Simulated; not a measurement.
# BiBr3: one candidate structure, part 2 of 4

Aim: relax BiBr3 from this start, structure reported for this formula (P2_1/c, No. 14), and see where it ends.

DFT PBE, scalar-relativistic, plane waves, PAW.

### 3 Coarse relaxation

Input file input.yaml:

```yaml
crystal:
  lattice:
    - [6.7559986392, 0.0, 0.0]
    - [0.0, 9.848, 0.0]
    - [-2.8344452038, 0.0, 7.9381333692]
  atoms:
    - { symbol: Bi, position: [0.968, 0.6858, 0.3185] }
    - { symbol: Bi, position: [0.032, 0.1858, 0.1815] }
    - { symbol: Bi, position: [0.032, 0.3142, 0.6815] }
    - { symbol: Bi, position: [0.968, 0.8142, 0.8185] }
    - { symbol: Br, position: [0.219, 0.9426, 0.1952] }
    - { symbol: Br, position: [0.781, 0.4426, 0.3048] }
    - { symbol: Br, position: [0.781, 0.0574, 0.8048] }
    - { symbol: Br, position: [0.219, 0.5574, 0.6952] }
    - { symbol: Br, position: [0.2221, 0.5809, 0.1726] }
    - { symbol: Br, position: [0.7779, 0.0809, 0.3274] }
    - { symbol: Br, position: [0.7779, 0.4191, 0.8274] }
    - { symbol: Br, position: [0.2221, 0.9191, 0.6726] }
    - { symbol: Br, position: [0.6621, 0.7522, 0.0356] }
    - { symbol: Br, position: [0.3379, 0.2522, 0.4644] }
    - { symbol: Br, position: [0.3379, 0.2478, 0.9644] }
    - { symbol: Br, position: [0.6621, 0.7478, 0.5356] }
basis:
  ecutwfc: 420
kpoints:
  mp_grid: { grid: [4, 2, 2] }
hamiltonian:
  xc: pbe
scf:
  occupations: { method: gaussian, width: 0.1 }
  lower_state_search: "off"
output:
  forces: true
  stress: true
  eigenvalues: true
relax:
  adjacent_minimum: "off"
  f_tol: 0.04
  max_steps: 70
  cell: { stress_tol: 0.4 }
```

On the command line:

```bash
dft run input.yaml --threads 1 --pin off --max-ram 2560MiB --backend cpu --events-out ev --progress --plain --runs-dir out
```

The program printed:

```text
Warning: RAYON_NUM_THREADS=1 ignored (pool sized by the plan → 1); use --threads N
Engine: dft, x86_64-unknown-linux-gnu
Pseudopotentials: kind: paw
Pseudopotential: Bi, paw, valence charge 15, recommended cutoff 420 eV (normal), Bi.paw
Pseudopotential: Br, paw, valence charge 7, recommended cutoff 420 eV (normal), Br.paw
Functional definition: PBE
  parameter kappa = 0.804
  parameter beta = 0.06672455060314922
  exchange = pbe_x(kappa = kappa, mu = beta*pi^2/3)
  correlation = pbe_c(beta = beta)
Crystal: 16 atoms, lattice volume = 528.148 Å³
Basis set: ecut = 420 eV, 10323 PW (Γ), exchange–correlation on 96×144×120 points (8 copies of the dense FFT grid, shifted against one another)
Bands: 88, of which v1, the nominal top of the filled ones, is band 72 counted from 1 (71 counted from 0)
Symmetry: 4 space group operations
Space group: P21/c (ITA 14), of the structure as read, at distance tolerance 8.1e-5 Å
k-points: 12 of 16
Non-local potential: Bi, projectors of the file, l = 0: 2, l = 1: 2, l = 2: 2, l = 3: 2
Non-local potential: Br, projectors of the file, l = 0: 2, l = 1: 2, l = 2: 2
PAW form: soft (Blöchl's): semilocal exchange-correlation on the pseudo side does not see the compensation charge
PAW one-centre angular grid: Bi, 590 points (default); XC on 64 Gauss nodes
PAW one-centre angular grid: Br, 110 points (default); XC on 64 Gauss nodes
Initial density: superposition of atomic densities (neutral atoms: chi_scale 0, normalization atom), corrected by the library's trained network
Initial wavefunctions: pseudopotential atomic-orbital guess
Functional: x = pbe(κ = 0.804, μ = 0.2195149727645171), c = pbe(β = 0.06672455060314922)
SCF iter   1: F=—  HF=-82995.277371 eV  |F-HF|=—  |Δ(HF+E_count)|=         —  Δρ=1.04e-3  dr2=7.45e-3  ethr=1.77e-3  ⟨swp⟩=11.9  Hψ=5525  notcnv=0
preconditioner: auto → Resta (q_TF=auto, 2.197 Å⁻¹)  ε∞=3.9  [insulator: Δε(μ)=2.748 eV  Ē_g=9.661 eV  σ=0.100 eV  W_gap=1.00  n_scr=98 (ndim 8)  ℏωp=16.5 eV  f_vac=0.025  D(μ)=0.00/eV (n_scr^D=0)  ε∞_Penn≈3.9]
SCF iter   2: F=—  HF=-82995.292728 eV  |F-HF|=—  |Δ(HF+E_count)|=   1.54e-2  Δρ=5.95e-4  dr2=1.72e-3  ethr=5.17e-6  ⟨swp⟩=3.0  Hψ=2374  notcnv=0
SCF iter   3: F=—  HF=-82995.293239 eV  |F-HF|=—  |Δ(HF+E_count)|=   5.11e-4  Δρ=3.12e-4  dr2=3.92e-4  ethr=1.20e-6  ⟨swp⟩=2.8  Hψ=1624  notcnv=0
SCF iter   4: F=—  HF=-82995.293572 eV  |F-HF|=—  |Δ(HF+E_count)|=   3.33e-4  Δρ=5.01e-5  dr2=1.35e-5  ethr=2.72e-7  ⟨swp⟩=2.0  Hψ=1566  notcnv=0
SCF iter   5: F=—  HF=-82995.293764 eV  |F-HF|=—  |Δ(HF+E_count)|=   1.92e-4  Δρ=2.26e-5  dr2=3.35e-6  ethr=9.35e-9  ⟨swp⟩=2.8  Hψ=1918  notcnv=0
SCF iter   6: F=-82995.293765 eV  HF=-82995.293765 eV  |F-HF|=1.55e-8  |Δ(HF+E_count)|=   6.75e-7  Δρ=3.04e-6  dr2=7.39e-8  ethr=6.94e-11  ⟨swp⟩=13.2  Hψ=6309  notcnv=0
SCF 1 converged in 6 iterations: F = -82995.293765 eV  dr2 = 7.39e-8
relax step   1: F+E_penalty+E_count = -82995.29376478 eV  Δ(F+E_penalty+E_count) = +0.000e0 eV  max|allowed force component| = 5.479e-1 eV/Å  Δτ_max = 0.0000 Å  P = +2.335 GPa  Ω = 528.148 Å³  (6 SCF iters, dr2 threshold 1.00e-7 eV, accepted)
[... from here on, the SCF cycles and remarks between the steps are left out ...]
relax step   2: F+E_penalty+E_count = -82995.62473124 eV  Δ(F+E_penalty+E_count) = -3.310e-1 eV  max|allowed force component| = 9.842e-2 eV/Å  Δτ_max = 0.1120 Å  P = -0.257 GPa  Ω = 587.588 Å³  energy of the carried Pulay correction = -6.715e-3 eV  (6 SCF iters, dr2 threshold 1.60e-6 eV, accepted)
relax step   3: F+E_penalty+E_count = -82995.69032131 eV  Δ(F+E_penalty+E_count) = -6.559e-2 eV  max|allowed force component| = 6.914e-2 eV/Å  Δτ_max = 0.0582 Å  P = -0.105 GPa  Ω = 593.743 Å³  energy of the carried Pulay correction = -7.370e-3 eV  (6 SCF iters, dr2 threshold 1.11e-6 eV, accepted)
relax step   4: F+E_penalty+E_count = -82995.75368682 eV  Δ(F+E_penalty+E_count) = -6.337e-2 eV  max|allowed force component| = 1.894e-1 eV/Å  Δτ_max = 0.1026 Å  P = +0.248 GPa  Ω = 608.500 Å³  energy of the carried Pulay correction = -8.911e-3 eV  (6 SCF iters, dr2 threshold 5.35e-7 eV, accepted)
relax step   5: F+E_penalty+E_count = -82995.86261271 eV  Δ(F+E_penalty+E_count) = -1.089e-1 eV  max|allowed force component| = 9.408e-2 eV/Å  Δτ_max = 0.2000 Å  P = +0.023 GPa  Ω = 629.963 Å³  energy of the carried Pulay correction = -1.108e-2 eV  (7 SCF iters, dr2 threshold 1.60e-6 eV, accepted)
relax step   6: F+E_penalty+E_count = -82995.99256920 eV  Δ(F+E_penalty+E_count) = -1.300e-1 eV  max|allowed force component| = 2.282e-1 eV/Å  Δτ_max = 0.1957 Å  P = +0.200 GPa  Ω = 645.847 Å³  energy of the carried Pulay correction = -1.264e-2 eV  (7 SCF iters, dr2 threshold 5.53e-7 eV, accepted)
relax step   7: F+E_penalty+E_count = -82996.14661064 eV  Δ(F+E_penalty+E_count) = -1.540e-1 eV  max|allowed force component| = 1.732e-1 eV/Å  Δτ_max = 0.1951 Å  P = +0.065 GPa  Ω = 656.237 Å³  energy of the carried Pulay correction = -1.364e-2 eV  (6 SCF iters, dr2 threshold 1.60e-6 eV, accepted)
relax step   8: F+E_penalty+E_count = -82996.10965315 eV  Δ(F+E_penalty+E_count) = +3.696e-2 eV  max|allowed force component| = 4.036e-1 eV/Å  Δτ_max = 0.1950 Å  P = -0.072 GPa  Ω = 655.406 Å³  energy of the carried Pulay correction = -1.356e-2 eV  (7 SCF iters, dr2 threshold 1.60e-6 eV, rejected (line search))
relax step   9: F+E_penalty+E_count = -82996.22573181 eV  Δ(F+E_penalty+E_count) = -7.912e-2 eV  max|allowed force component| = 6.271e-2 eV/Å  Δτ_max = 0.0950 Å  P = -0.181 GPa  Ω = 654.673 Å³  energy of the carried Pulay correction = -1.349e-2 eV  (8 SCF iters, accepted)
relax step  10: F+E_penalty+E_count = -82996.27864244 eV  Δ(F+E_penalty+E_count) = -5.291e-2 eV  max|allowed force component| = 5.039e-2 eV/Å  Δτ_max = 0.0974 Å  P = -0.107 GPa  Ω = 652.258 Å³  energy of the carried Pulay correction = -1.326e-2 eV  (7 SCF iters, dr2 threshold 2.46e-7 eV, accepted)
relax step  11: F+E_penalty+E_count = -82996.33419031 eV  Δ(F+E_penalty+E_count) = -5.555e-2 eV  max|allowed force component| = 4.485e-2 eV/Å  Δτ_max = 0.1452 Å  P = -0.146 GPa  Ω = 643.549 Å³  energy of the carried Pulay correction = -1.242e-2 eV  (7 SCF iters, dr2 threshold 1.59e-7 eV, accepted)
relax step  12: F+E_penalty+E_count = -82996.38260960 eV  Δ(F+E_penalty+E_count) = -4.842e-2 eV  max|allowed force component| = 6.423e-2 eV/Å  Δτ_max = 0.2000 Å  P = +0.125 GPa  Ω = 635.805 Å³  energy of the carried Pulay correction = -1.166e-2 eV  (7 SCF iters, dr2 threshold 1.26e-7 eV, accepted)
relax step  13: F+E_penalty+E_count = -82996.40265945 eV  Δ(F+E_penalty+E_count) = -2.005e-2 eV  max|allowed force component| = 5.369e-2 eV/Å  Δτ_max = 0.1951 Å  P = -0.078 GPa  Ω = 629.050 Å³  energy of the carried Pulay correction = -1.099e-2 eV  (7 SCF iters, dr2 threshold 2.58e-7 eV, accepted)
relax step  14: F+E_penalty+E_count = -82996.40744885 eV  Δ(F+E_penalty+E_count) = -4.789e-3 eV  max|allowed force component| = 6.441e-2 eV/Å  Δτ_max = 0.1494 Å  P = -0.030 GPa  Ω = 628.406 Å³  energy of the carried Pulay correction = -1.093e-2 eV  (7 SCF iters, dr2 threshold 1.80e-7 eV, accepted)
relax step  15: F+E_penalty+E_count = -82996.42070473 eV  Δ(F+E_penalty+E_count) = -1.326e-2 eV  max|allowed force component| = 4.518e-2 eV/Å  Δτ_max = 0.0741 Å  P = +0.063 GPa  Ω = 630.159 Å³  energy of the carried Pulay correction = -1.110e-2 eV  (7 SCF iters, dr2 threshold 2.59e-7 eV, accepted)
relax step  16: F+E_penalty+E_count = -82996.42969602 eV  Δ(F+E_penalty+E_count) = -8.991e-3 eV  max|allowed force component| = 9.788e-3 eV/Å  Δτ_max = 0.0936 Å  P = -0.054 GPa  Ω = 642.264 Å³  energy of the carried Pulay correction = -1.229e-2 eV  (7 SCF iters, dr2 threshold 1.28e-7 eV, accepted)
relax step  17: F+E_penalty+E_count = -82996.43250592 eV  Δ(F+E_penalty+E_count) = -2.810e-3 eV  max|allowed force component| = 2.042e-2 eV/Å  Δτ_max = 0.0936 Å  P = -0.108 GPa  Ω = 642.360 Å³  energy of the carried Pulay correction = -1.230e-2 eV  (7 SCF iters, accepted)
relax step  18: F+E_penalty+E_count = -82996.43401218 eV  Δ(F+E_penalty+E_count) = -1.506e-3 eV  max|allowed force component| = 1.827e-2 eV/Å  Δτ_max = 0.0723 Å  P = -0.087 GPa  Ω = 642.549 Å³  energy of the carried Pulay correction = -1.232e-2 eV  (7 SCF iters, accepted)
relax step  19: F+E_penalty+E_count = -82996.59397159 eV  Δ(F+E_penalty+E_count) = -1.600e-1 eV  max|allowed force component| = 1.857e-2 eV/Å  Δτ_max = 0.0000 Å  P = +0.326 GPa  Ω = 642.549 Å³  stress off target by 8.58e-1 GPa  SCF on the basis re-selected at this cell (its energy is not comparable with the rows above)  (5 SCF iters)
relax step  20: F+E_penalty+E_count = -82996.63255375 eV  Δ(F+E_penalty+E_count) = -3.858e-2 eV  max|allowed force component| = 9.407e-2 eV/Å  Δτ_max = 0.1935 Å  P = +0.108 GPa  Ω = 657.618 Å³  energy of the carried Pulay correction = -1.342e-3 eV  (6 SCF iters, dr2 threshold 1.60e-6 eV, accepted)
relax step  21: F+E_penalty+E_count = -82996.67701875 eV  Δ(F+E_penalty+E_count) = -4.447e-2 eV  max|allowed force component| = 1.413e-1 eV/Å  Δτ_max = 0.1593 Å  P = -0.015 GPa  Ω = 686.706 Å³  energy of the carried Pulay correction = -3.943e-3 eV  (7 SCF iters, dr2 threshold 7.14e-7 eV, accepted)
relax step  22: F+E_penalty+E_count = -82996.70574409 eV  Δ(F+E_penalty+E_count) = -2.873e-2 eV  max|allowed force component| = 9.956e-2 eV/Å  Δτ_max = 0.1314 Å  P = -0.040 GPa  Ω = 705.825 Å³  energy of the carried Pulay correction = -5.658e-3 eV  (6 SCF iters, dr2 threshold 1.25e-6 eV, accepted)
relax step  23: F+E_penalty+E_count = -82996.47386277 eV  Δ(F+E_penalty+E_count) = +2.319e-1 eV  max|allowed force component| = 3.728e-1 eV/Å  Δτ_max = 0.1932 Å  P = +0.069 GPa  Ω = 718.862 Å³  energy of the carried Pulay correction = -6.829e-3 eV  (7 SCF iters, dr2 threshold 6.20e-7 eV, rejected (line search))
relax step  24: F+E_penalty+E_count = -82996.72496631 eV  Δ(F+E_penalty+E_count) = -1.922e-2 eV  max|allowed force component| = 4.464e-2 eV/Å  Δτ_max = 0.0601 Å  P = +0.112 GPa  Ω = 698.607 Å³  energy of the carried Pulay correction = -5.010e-3 eV  (9 SCF iters, accepted)
relax step  25: F+E_penalty+E_count = -82996.72722385 eV  Δ(F+E_penalty+E_count) = -2.258e-3 eV  max|allowed force component| = 5.298e-3 eV/Å  Δτ_max = 0.0250 Å  P = -0.008 GPa  Ω = 698.816 Å³  energy of the carried Pulay correction = -5.028e-3 eV  (6 SCF iters, dr2 threshold 1.25e-7 eV, accepted)
relax step  26: F+E_penalty+E_count = -82996.73104828 eV  Δ(F+E_penalty+E_count) = -3.824e-3 eV  max|allowed force component| = 5.284e-3 eV/Å  Δτ_max = 0.0000 Å  P = -0.011 GPa  Ω = 698.816 Å³  stress off target by 1.86e-2 GPa  SCF on the basis re-selected at this cell (its energy is not comparable with the rows above)  (5 SCF iters)
basis re-selected at this cell: Δ(F+E_penalty+E_count) = -3.824e-3 eV, ΔP = -0.003 GPa vs the last step (what re-selecting the basis moved, of the pressure what is left beyond the Pulay correction that the steps carried, after the strain that the cell walked since its last selection, with what the two solves' SCF thresholds leave and, on support functions, any second-order correction that the steps lacked; it is no measure of the basis error at this ecutwfc). The dense FFT grid was sized anew with the basis: this SCF ran on 54×90×50 points, the steps before it on 50×81×54, so part of this shift can come from that change (see relax.cell in the input reference). This SCF's stress stands 1.86e-2 GPa from its target on what of the cell is left free (relax.cell.stress_tol is 4.00e-1 GPa) and its largest allowed force component is 5.28e-3 eV/Å (relax.f_tol is 4.00e-2 eV/Å): within both
SCF converged after 5 iterations
Free energy (F): -82996.731048 eV
Harris-Foulkes:  -82996.731048 eV  (|F-HF|=1.35e-8)
Internal energy: -82996.731048 eV  (E = F + TS)
E sigma→0 (E₀):  -82996.731048 eV
Fermi energy:    2.062490 eV
--- Per-component energies (eV) ---
  E_band       = -1271.389144
  E_kinetic    = 2788.694039
  E_local      = -13736.998855  (includes V_loc(G=0)·N_el)
  E_nonlocal   = 3094.120787
  E_hartree    = 4837.953116
  E_xc         = -3772.824762
  E_vxc        = -1809.898209  (∫ρ·V_xc dr)
  E_paw        = -69610.794831  (= ΣΔE_a)
  E_vpaw       = -1283.210245  (= ΣTr[D̂ρ^β])
  E_aug_tail   = -0.001783  (compensation charges beyond the density's cutoff)
  E_ewald      = -6596.878759
  E_smearing   = -0.000000  (= −TS)
  E_closure    = 0.000000  (closes the sum)
  Σ components = -82996.731048   (vs F -82996.731048, Δ=0.00e0)
--- Forces (eV/Å), atoms counted from 1 ---
  atom   1  Bi     0.00528448     0.00088235    -0.00154865
  atom   2  Bi    -0.00528448     0.00088235     0.00154865
  atom   3  Bi    -0.00528448    -0.00088235     0.00154865
  atom   4  Bi     0.00528448    -0.00088235    -0.00154865
  atom   5  Br    -0.00273055    -0.00172406     0.00015873
  atom   6  Br     0.00273055    -0.00172406    -0.00015873
  atom   7  Br     0.00273055     0.00172406    -0.00015873
  atom   8  Br    -0.00273055     0.00172406     0.00015873
  atom   9  Br    -0.00169086     0.00195358     0.00275578
  atom  10  Br     0.00169086     0.00195358    -0.00275578
  atom  11  Br     0.00169086    -0.00195358    -0.00275578
  atom  12  Br    -0.00169086    -0.00195358     0.00275578
  atom  13  Br    -0.00190207    -0.00135143     0.00323557
  atom  14  Br     0.00190207    -0.00135143    -0.00323557
  atom  15  Br     0.00190207     0.00135143    -0.00323557
  atom  16  Br    -0.00190207     0.00135143     0.00323557
  max |Σ_I F_I| component: 8.67e-19 eV/Å
--- Stress (GPa, compression-positive) ---
       -0.005944      -0.000000      -0.001586
       -0.000000      -0.009787      -0.000000
       -0.001586      -0.000000      -0.018451
  P = ⅓ Tr σ = -0.0114 GPa (-0.114 kbar)
--- Band table (eV; the first three rows and the last of 12) ---
  k-point 0: bands = ["-21.4814", "-21.4796", "-21.4770", "-21.4767", "-21.4709", "-21.4708", "-21.4678", "-21.4658", "-21.4610", "-21.4605", "-21.4600", "-21.4589", "-21.4576", "-21.4573", "-21.4542", "-21.4540", "-21.4539", "-21.4534", "-21.4521", "-21.4518", "-13.1611", "-12.9382", "-12.7091", "-12.4683", "-12.4571", "-12.4104", "-12.4025", "-12.3878", "-12.3013", "-12.2654", "-12.2625", "-12.2591", "-9.0812", "-8.7259", "-8.4025", "-8.1395", "-2.5278", "-2.4511", "-2.2831", "-2.2778", "-1.9963", "-1.9946", "-1.8693", "-1.7807", "-1.6453", "-1.6291", "-1.0766", "-0.9091", "-0.5537", "-0.4960", "-0.4922", "-0.3360", "-0.3073", "-0.2558", "-0.2469", "-0.2107", "-0.1754", "-0.1127", "0.0425", "0.0479", "0.1207", "0.1475", "0.1553", "0.1701", "0.2174", "0.2242", "0.2334", "0.3468", "0.3562", "0.4862", "0.5589", "0.6032", "3.6291", "3.9756", "4.1534", "4.2720", "4.3305", "4.3838", "4.4729", "4.8488", "4.8538", "4.8677", "5.1139", "5.5166", "6.8352", "7.8163", "8.3309", "8.3638"]
[... 3 lines left out ...]
--- Relaxed structure (24 steps of the walk, 22 accepted, 2 SCFs on fresh bases) ---
  F+E_penalty+E_count = -82996.73104828 eV   max|allowed force component| = 5.284e-3 eV/Å   (the final SCF, on the basis selected at the relaxed cell)
  cell:  # Å, volume = 698.8156 Å³
    - [7.607560942019111, 1.2475168301446663e-33, 0.574878515453404]
    - [1.8184648042971554e-33, 12.81668264396885, 2.511204571982533e-32]
    - [-2.516245666381373, 1.9718565115211448e-32, 6.976923199604327]
  atoms:
    - { symbol: Bi, position: [0.9989758979882998, 0.6666610662264207, 0.49747408955264627] }
    - { symbol: Bi, position: [0.001024102011700397, 0.1666610662264205, 0.002525910447353881] }
    - { symbol: Bi, position: [0.0010241020117004451, 0.3333389337735796, 0.5025259104473542] }
    - { symbol: Bi, position: [0.9989758979882996, 0.8333389337735799, 0.9974740895526458] }
    - { symbol: Br, position: [0.22978514301604114, 0.9989837474508169, 0.20029393603549617] }
    - { symbol: Br, position: [0.770214856983959, 0.4989837474508171, 0.29970606396450367] }
    - { symbol: Br, position: [0.7702148569839586, 0.0010162525491830088, 0.7997060639645036] }
    - { symbol: Br, position: [0.22978514301604114, 0.501016252549183, 0.7002939360354963] }
    - { symbol: Br, position: [0.2257854127037799, 0.6793523130522565, 0.23937513836040128] }
    - { symbol: Br, position: [0.7742145872962203, 0.17935231305225657, 0.2606248616395987] }
    - { symbol: Br, position: [0.7742145872962201, 0.32064768694774354, 0.7606248616395986] }
    - { symbol: Br, position: [0.22578541270377986, 0.8206476869477435, 0.7393751383604014] }
    - { symbol: Br, position: [0.7704497101341208, 0.8190936197694189, 0.25303896616215654] }
    - { symbol: Br, position: [0.22955028986587928, 0.31909361976941897, 0.24696103383784354] }
    - { symbol: Br, position: [0.22955028986587914, 0.1809063802305811, 0.7469610338378434] }
    - { symbol: Br, position: [0.7704497101341208, 0.6809063802305815, 0.7530389661621565] }
```

It took 30 min on 1 thread of AMD EPYC 7R43 (Zen 3), shared host; peak memory 1.1 GiB.

Relaxation path:

```
step  energy from step 1 (eV/cell)  largest force component (eV/Å)  pressure (GPa)  volume (Å³)
   1                        0.0000                          0.5479            2.33       528.15
   2                       -0.3310                          0.0984           -0.26       587.59
   3                       -0.3966                          0.0691           -0.10       593.74
   4                       -0.4599                          0.1894            0.25       608.50
   5                       -0.5688                          0.0941            0.02       629.96
   6                       -0.6988                          0.2282            0.20       645.85
   7                       -0.8528                          0.1732            0.07       656.24
   8                       -0.8159                          0.4036           -0.07       655.41
   9                       -0.9320                          0.0627           -0.18       654.67
  10                       -0.9849                          0.0504           -0.11       652.26
  11                       -1.0404                          0.0449           -0.15       643.55
  12                       -1.0888                          0.0642            0.13       635.81
  13                       -1.1089                          0.0537           -0.08       629.05
  14                       -1.1137                          0.0644           -0.03       628.41
  15                       -1.1269                          0.0452            0.06       630.16
  16                       -1.1359                          0.0098           -0.05       642.26
  17                       -1.1387                          0.0204           -0.11       642.36
  18                       -1.1402                          0.0183           -0.09       642.55
  19                       -1.3002                          0.0186            0.33       642.55
  20                       -1.3388                          0.0941            0.11       657.62
  21                       -1.3833                          0.1413           -0.02       686.71
  22                       -1.4120                          0.0996           -0.04       705.82
  23                       -1.1801                          0.3728            0.07       718.86
  24                       -1.4312                          0.0446            0.11       698.61
  25                       -1.4335                          0.0053           -0.01       698.82
  26                       -1.4373                          0.0053           -0.01       698.82
```

Step 1 is the start. Steps 19, 26 each repeat the geometry before them on a plane-wave basis chosen anew, so the energy can jump there without any move. Steps 8, 23 were tried and not accepted.

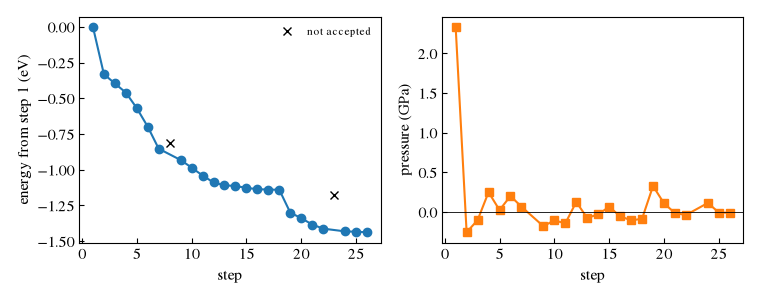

Energy and pressure along the relaxation.

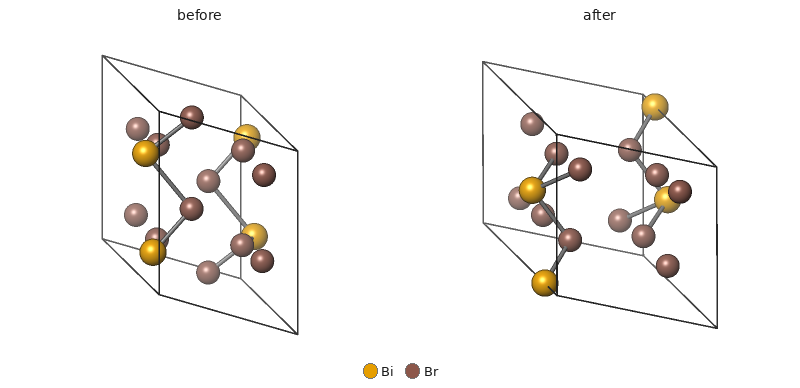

Before and after, at one scale.

|  | before | after | change |
| --- | --- | --- | --- |
| a (Å) | 6.756 | 7.629 | +12.9 % |
| b (Å) | 9.848 | 12.817 | +30.1 % |
| c (Å) | 8.429 | 7.417 | -12.0 % |
| β (°) | 109.65 | 105.51 | -3.8 % |
| volume (Å³/atom) | 33.01 | 43.68 | +32.3 % |
| shortest distance (Å) | 2.636 | 2.904 | +10.2 % |
| space group (0.01 Å) | P2_1/c | P2_1/c | same |

The end holds layers, chains or molecules that no bond joins, and this functional has no dispersion term, so the space between them comes out too large.

The run keeps the 4 symmetry operations of the start, so it could not have lowered the symmetry.

(Continued in part 3 of 4.)
